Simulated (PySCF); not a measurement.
# CO2 (carbon dioxide) at 6 levels

Aim: a comparison of 6 runs (PBE/STO-3G, PBE/3-21G, PBE/6-31G, PBE/6-31G*, PBE/6-311G**, PBE/6-311G(2df,2pd)) of CO2 (carbon dioxide). The job is set up through a Python script.

Program for the calculation: PySCF 2.14.0.

1 further run of the same task is left out (set aside as unsound or not needed).

**Experimental background.**

High-resolution infrared absorption of the gas in a long-path cell gives band centres for ¹²C¹⁶O₂ of 1932.477 ± 0.004 cm⁻¹ (3ν₂) and 2076.890 ± 0.003 cm⁻¹ (ν₁+ν₂), two levels mixed by Fermi resonance [2]. The second lies a few hundredths of a cm⁻¹ above the position calculated in the same paper from earlier constants [2], more than its quoted error but immaterial for electronic structure. In ¹³C¹⁶O₂ the ν₁+ν₂ band is at 2037.093 ± 0.006 cm⁻¹ [2]. Hot bands of ¹²C¹⁶O₂, which are differences between excited levels, lie at 2093.356 ± 0.004 and 2129.769 ± 0.005 cm⁻¹ [2].

Rotational constants of the excited ¹²C¹⁶O₂ levels, for the c and d components of the l-doublets, are 0.390723 and 0.391677 cm⁻¹ (3ν₂) and 0.390377 and 0.391311 cm⁻¹ (ν₁+ν₂) [2]. The c component of ν₁+ν₂ in ¹³C¹⁶O₂ has 0.39004 cm⁻¹ [2], almost unchanged because carbon sits at the centre of mass. None of these is an equilibrium constant.

Coherent Raman spectra taken in a laminar methane/air diffusion flame show the ν₁/2ν₂ Fermi dyad at 1285 and 1388 cm⁻¹, with hot-band peaks at 1265 and 1409 cm⁻¹ [13]. Neither main peak is a pure symmetric stretch; the harmonic frequency falls between them.

Reference works give a C=O length of 1.162 Å from spectroscopy [9], an average dipole polarizability of 2.911 × 10⁻²⁴ cm³ [11] and a proton affinity of 540.5 kJ/mol [12]. For the gas they give a formation enthalpy of −94.1 kcal/mol at 298 K [4], a standard entropy of 213.6 J/(mol K) [14] and a room-temperature Cv of 6.86 cal/(mol K) [5].

Oxygen K-edge energies come from photoion yield, calibrated on X-ray emission of helium-like nitrogen, and carry ±0.04 eV. The main resonance is a barely resolved blend, fitted with O 1s→π* at 535.334 eV and a component tentatively assigned to 3sσ at 535.582 eV [3]. Rydberg peaks follow at 538.487 eV (3pπu) and 539.595 eV (3dπg) [8]. Between them, 538.720 eV is a blend of 3pσu and 3pπu, while 538.908 and 539.197 eV are both assigned to 4sσg with 3pσu [3], so these three test single transitions less sharply.

Complexation energies converted from infrared enthalpies in liquid argon are −19.8 ± 0.8 kJ/mol with trimethylamine, averaged over ¹²CO₂ and ¹³CO₂ [10], and −16.6 ± 0.8 kJ/mol with dimethyl ether, quoted from earlier work [10].

Two-photon photoelectron spectra from an X-ray laser put the double core-hole ionisation potentials at 1173.2 ± 1.6 eV (both holes in one O 1s shell) and 848.6 ± 1.6 eV (one each in O 1s and C 1s) [6]. Electron coincidence measurements place the former 3.75 ± 0.4 eV below its counterpart in CO [7].

The most doubtful value is the change of ¹³C shielding caused by helium at room temperature, 2.47 ± 0.21 ppm mL/mol after subtraction of an estimated bulk susceptibility term [1]. It stands well above the calculation in the same paper [1], by more than the errors given for the two.

Sources

[1] "Weak intermolecular interactions in gas-phase NMR" (2011, arXiv:1107.5261)
[2] "Absorption Bands of Carbon Dioxide From 5.3 to 4.6 Microns" (1963, doi:10.6028/jres.067A.020)
[3] "A new benchmark of soft X-ray transition energies of Ne, CO2, and SF6: paving a pathway towards ppm accuracy" (2022, doi:10.1140/epjd/s10053-022-00355-0)
[4] a printed reference work, on thermochemistry and bonding of p-block element oxides
[5] a printed reference work, on kinetic theory and specific heats of gases
[6] "Experimental Verification of the Chemical Sensitivity of Two-Site Double Core-Hole States Formed by an X-ray FEL" (2012, arXiv:1205.0423)
[7] "Specific chemical bond relaxation unravelled by analysis of shake-up satellites in the oxygen single site double core hole spectrum of CO$_2$" (2021, arXiv:2105.13918)
[8] "A new benchmark of soft X-ray transition energies of Ne, CO$_2$, and SF$_6$: paving a pathway towards ppm accuracy" (2022, arXiv:2203.03725)
[9] a printed reference work, on spectroscopic constants of small gas molecules
[10] "A Combined Experimental/Quantum-Chemical Study of Tetrel, Pnictogen, and Chalcogen Bonds of Linear Triatomic Molecules" (2021, doi:10.3390/molecules26226767)
[11] a printed reference work, on average electric dipole polarizabilities of molecules
[12] a printed reference work, on gas-phase proton affinities of small molecules
[13] "The ro-vibrational $\nu_2$ mode spectrum of methane investigated by ultrabroadband coherent Raman spectroscopy" (2023, arXiv:2307.12740)
[14] a printed reference work, on thermochemical and physical properties of inorganic compounds

This is context; the session makes no direct comparison.

## (1) The structure to begin with

CO2 has 3 atoms, charge 0, and is taken as a singlet. SMILES: `O=C=O`. The shape is that of a GFN2-xTB optimisation.

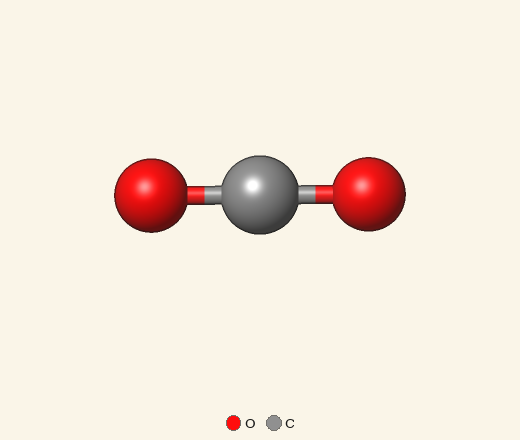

The structure, seen from a chosen angle (oxygen red, carbon grey).

## (2) The energy at PBE/STO-3G (run 1)

calc.py

```python
# O=C=O
from pyscf import gto, dft

mol = gto.M(
    atom='''
O      0.694229    -2.039940     0.164803
C      0.000321     0.000170     0.000189
O     -0.694550     2.039770    -0.164973
''',
    verbose=3,
    unit='bohr',
    max_memory=1860,
    basis='sto-3g',
)

myscf = dft.RKS(mol)
myscf.xc = 'pbe'
myscf.conv_tol = 1e-10
myscf.grids.level = 4
myscf.kernel()
if not myscf.converged:
    myscf = myscf.newton().run(myscf.mo_coeff, myscf.mo_occ)

e_final = myscf.e_tot
print(f'total energy: {e_final:.8f} hartree')
```

Command:

```bash
$ OMP_NUM_THREADS=1 python calc.py
```

Standard output:

```text
converged SCF energy = -185.785832166486
total energy: -185.78583217 hartree
```

It took 2.9 s on 1 thread of Intel Xeon at 2.50GHz (Skylake/Cascade Lake), shared host; peak memory 0.16 GiB.

## (3) A single-point energy at PBE/3-21G (run 2)

job.py

```python
# O=C=O
from pyscf import gto, dft

system = gto.M(
    atom='''
O        0.367370      -1.079490       0.087210
C        0.000170       0.000090       0.000100
O       -0.367540       1.079400      -0.087300
''',
    verbose=3,
    max_memory=1860,
    basis='3-21g',
)

myscf = dft.RKS(system, xc='pbe')
myscf.grids.level = 4
myscf.conv_tol = 1e-10
myscf.kernel()
if not myscf.converged:
    myscf = myscf.newton().run(myscf.mo_coeff, myscf.mo_occ)

energy = myscf.e_tot
print(f'total energy: {energy:.8f} hartree')
```

Command:

```bash
$ OMP_NUM_THREADS=1 python job.py
```

Standard output:

```text
converged SCF energy = -187.328939236305
total energy: -187.32893924 hartree
```

Run time: 4.5 s. Hardware: 1 thread of Intel Xeon at 2.50GHz (Skylake/Cascade Lake), shared host; peak memory 0.19 GiB.

Runs 3 to 4 aren't shown in full; the table further down has their settings and results.

## (4) The energy at PBE/6-311G(d,p) (run 5)

input.py

```python
# O=C=O
from pyscf import gto, dft

mol = gto.Mole()
mol.atom = '''
O    0.367370  -1.079490   0.087210
C    0.000170   0.000090   0.000100
O   -0.367540   1.079400  -0.087300
'''
mol.basis = '6-311g**'
mol.charge = 0
mol.verbose = 4
mol.max_memory = 1860
mol.build()

ks = dft.RKS(mol, xc='pbe')
ks.conv_tol = 1e-10
ks.grids.level = 4
ks.kernel()
if not ks.converged:
    ks = ks.newton().run(ks.mo_coeff, ks.mo_occ)

etot = ks.e_tot
print('Final energy', etot)
```

Command:

```bash
$ OMP_NUM_THREADS=1 python input.py
```

Standard output:

```text
PySCF version 2.14.0

[INPUT] num. atoms = 3
[INPUT] num. electrons = 22
[INPUT] charge = 0
[INPUT] spin (= nelec alpha-beta = 2S) = 0
[INPUT] symmetry False subgroup None
[INPUT] Mole.unit = angstrom
[INPUT] Symbol           X                Y                Z      unit          X                Y                Z       unit  Magmom
[INPUT]  1 O      0.367370000000  -1.079490000000   0.087210000000 AA    0.694228686381  -2.039940454207   0.164803015323 Bohr   0.0
[INPUT]  2 C      0.000170000000   0.000090000000   0.000100000000 AA    0.000321253441   0.000170075351   0.000188972612 Bohr   0.0
[INPUT]  3 O     -0.367540000000   1.079400000000  -0.087300000000 AA   -0.694549939823   2.039770378856  -0.164973090675 Bohr   0.0

nuclear repulsion = 59.2289582621296
number of shells = 24
number of NR pGTOs = 93
number of NR cGTOs = 54
basis = 6-311g**
ecp = {}

******** <class 'pyscf.dft.rks.RKS'> ********
method = RKS
initial guess = minao
damping factor = 0
level_shift factor = 0
DIIS = <class 'pyscf.scf.diis.CDIIS'>
diis_start_cycle = 1
diis_space = 8
diis_damp = 0
SCF conv_tol = 1e-10
SCF conv_tol_grad = None
SCF max_cycles = 50
direct_scf = True
direct_scf_tol = 1e-13
XC library pyscf.dft.libxc version 7.0.0
    S. Lehtola, C. Steigemann, M. J.T. Oliveira, and M. A.L. Marques.,  SoftwareX 7, 1–5 (2018)
XC functionals = pbe
    J. P. Perdew, K. Burke, and M. Ernzerhof.,  Phys. Rev. Lett. 77, 3865 (1996)
    J. P. Perdew, K. Burke, and M. Ernzerhof.,  Phys. Rev. Lett. 78, 1396 (1997)
    J. P. Perdew, K. Burke, and M. Ernzerhof.,  Phys. Rev. Lett. 77, 3865 (1996)
    J. P. Perdew, K. Burke, and M. Ernzerhof.,  Phys. Rev. Lett. 78, 1396 (1997)
radial grids:
    Treutler-Ahlrichs [JCP 102, 346 (1995); DOI:10.1063/1.469408] (M4) radial grids

becke partition: Becke, JCP 88, 2547 (1988); DOI:10.1063/1.454033
pruning grids: <function nwchem_prune>
grids dens level: 4
symmetrized grids: False
atomic radii adjust function: <function treutler_atomic_radii_adjust>
small_rho_cutoff = 0
Set gradient conv threshold to 1e-05
Initial guess from minao.
tot grids = 85128
init E= -188.996785589473
  HOMO = -0.411655112689876  LUMO = -0.0232847077487974  gap/eV = 10.56810
cycle= 1 E= -188.296502895239  delta_E=  0.7  |g|= 0.948  |ddm|= 1.76
  HOMO = -0.206008799168645  LUMO = 0.0556953739569164  gap/eV = 7.12133
cycle= 2 E= -187.794039618163  delta_E= 0.502  |g|= 1.94  |ddm|= 1.25
  HOMO = -0.310741241736818  LUMO = 0.030203249479853  gap/eV = 9.27757
cycle= 3 E= -188.445868116538  delta_E= -0.652  |g|= 0.0986  |ddm|= 0.881
  HOMO = -0.330019540006817  LUMO = 0.00488385126124373  gap/eV = 9.11319
cycle= 4 E= -188.447777427054  delta_E= -0.00191  |g|= 0.0319  |ddm|= 0.0926
  HOMO = -0.325640440241589  LUMO = 0.0100425604802144  gap/eV = 9.13440
cycle= 5 E= -188.447976411638  delta_E= -0.000199  |g|= 0.00275  |ddm|= 0.0206
  HOMO = -0.325588699718351  LUMO = 0.0102511822683157  gap/eV = 9.13867
cycle= 6 E= -188.447976095234  delta_E= 3.16e-07  |g|= 0.00296  |ddm|= 0.00213
  HOMO = -0.325586516434293  LUMO = 0.0102628004455313  gap/eV = 9.13893
cycle= 7 E= -188.447977663247  delta_E= -1.57e-06  |g|= 0.000517  |ddm|= 0.00152
  HOMO = -0.325582630953119  LUMO = 0.010276166522943  gap/eV = 9.13918
cycle= 8 E= -188.447977712279  delta_E= -4.9e-08  |g|= 9.99e-06  |ddm|= 0.000238
  HOMO = -0.325582761990785  LUMO = 0.0102764303260806  gap/eV = 9.13919
cycle= 9 E= -188.447977712296  delta_E= -1.69e-11  |g|= 9.74e-07  |ddm|= 3.87e-06
  HOMO = -0.325582919592279  LUMO = 0.0102764359133324  gap/eV = 9.13920
Extra cycle  E= -188.447977712296  delta_E= 6.82e-13  |g|= 2.2e-06  |ddm|= 1.36e-06
converged SCF energy = -188.447977712296
Final energy -188.44797771229562
```

Run time: 6.9 s. Hardware: 1 thread of Intel Xeon at 2.50GHz (Skylake/Cascade Lake), shared host; peak memory 0.27 GiB.

## (5) The energy at PBE/6-311G(2df,2pd) (run 6)

start.xyz

```xyz
3
CO2
O      0.367370    -1.079490     0.087210
C      0.000170     0.000090     0.000100
O     -0.367540     1.079400    -0.087300
```

run.py

```python
# O=C=O
from pyscf import gto, dft

mol = gto.M(
    atom='start.xyz',
    basis='6-311g(2df,2pd)',
    spin=0,
    max_memory=1860,
    verbose=3,
)

myscf = dft.RKS(mol, xc='pbe')
myscf.grids.level = 4
myscf.conv_tol = 1e-10
myscf.kernel()
if not myscf.converged:
    myscf = myscf.newton().run(myscf.mo_coeff, myscf.mo_occ)

energy = myscf.e_tot
print(f'total energy: {energy:.8f} hartree')
```

Command:

```bash
$ OMP_NUM_THREADS=1 python run.py
```

Standard output:

```text
converged SCF energy = -188.458267072661
total energy: -188.45826707 hartree
```

Wall time 9.9 s (1 thread of Intel Xeon at 2.50GHz (Skylake/Cascade Lake), shared host); peak memory 0.41 GiB.

## (6) All runs side by side

```
run                             level  energy (Eh)  dipole moment (D)  HOMO energy (eV)  LUMO energy (eV)  wall time
  1                        PBE/STO-3G  -185.785832               0.00             -5.43              3.18      2.9 s
  2                         PBE/3-21G  -187.328939               0.00             -8.33              0.58      4.5 s
  3                         PBE/6-31G  -188.308663               0.00             -8.80             -0.07      4.5 s
  4  PBE/6-31G* (spherical functions)  -188.384501               0.00             -8.67              0.45        6 s
  5                      PBE/6-311G**  -188.447978               0.00             -8.86              0.28      6.9 s
  6               PBE/6-311G(2df,2pd)  -188.458267               0.00             -8.87              0.30      9.9 s
```

## (7) Outcome

| quantity | value |
| --- | --- |
| run 6: total energy | -188.45827 Eh |
| run 6: dipole moment | 0.00 D |
| run 6: HOMO energy | -8.87 eV |
| run 6: LUMO energy | 0.30 eV |
| run 6: HOMO–LUMO gap | 9.17 eV |

**Reading.** The HOMO–LUMO gap runs from 8.60 eV (PBE/STO-3G) to 9.17 eV (PBE/6-311G(2df,2pd)). In run 1 the basis is minimal, so the values are rough. All runs together took 35 s, the longest 9.9 s.
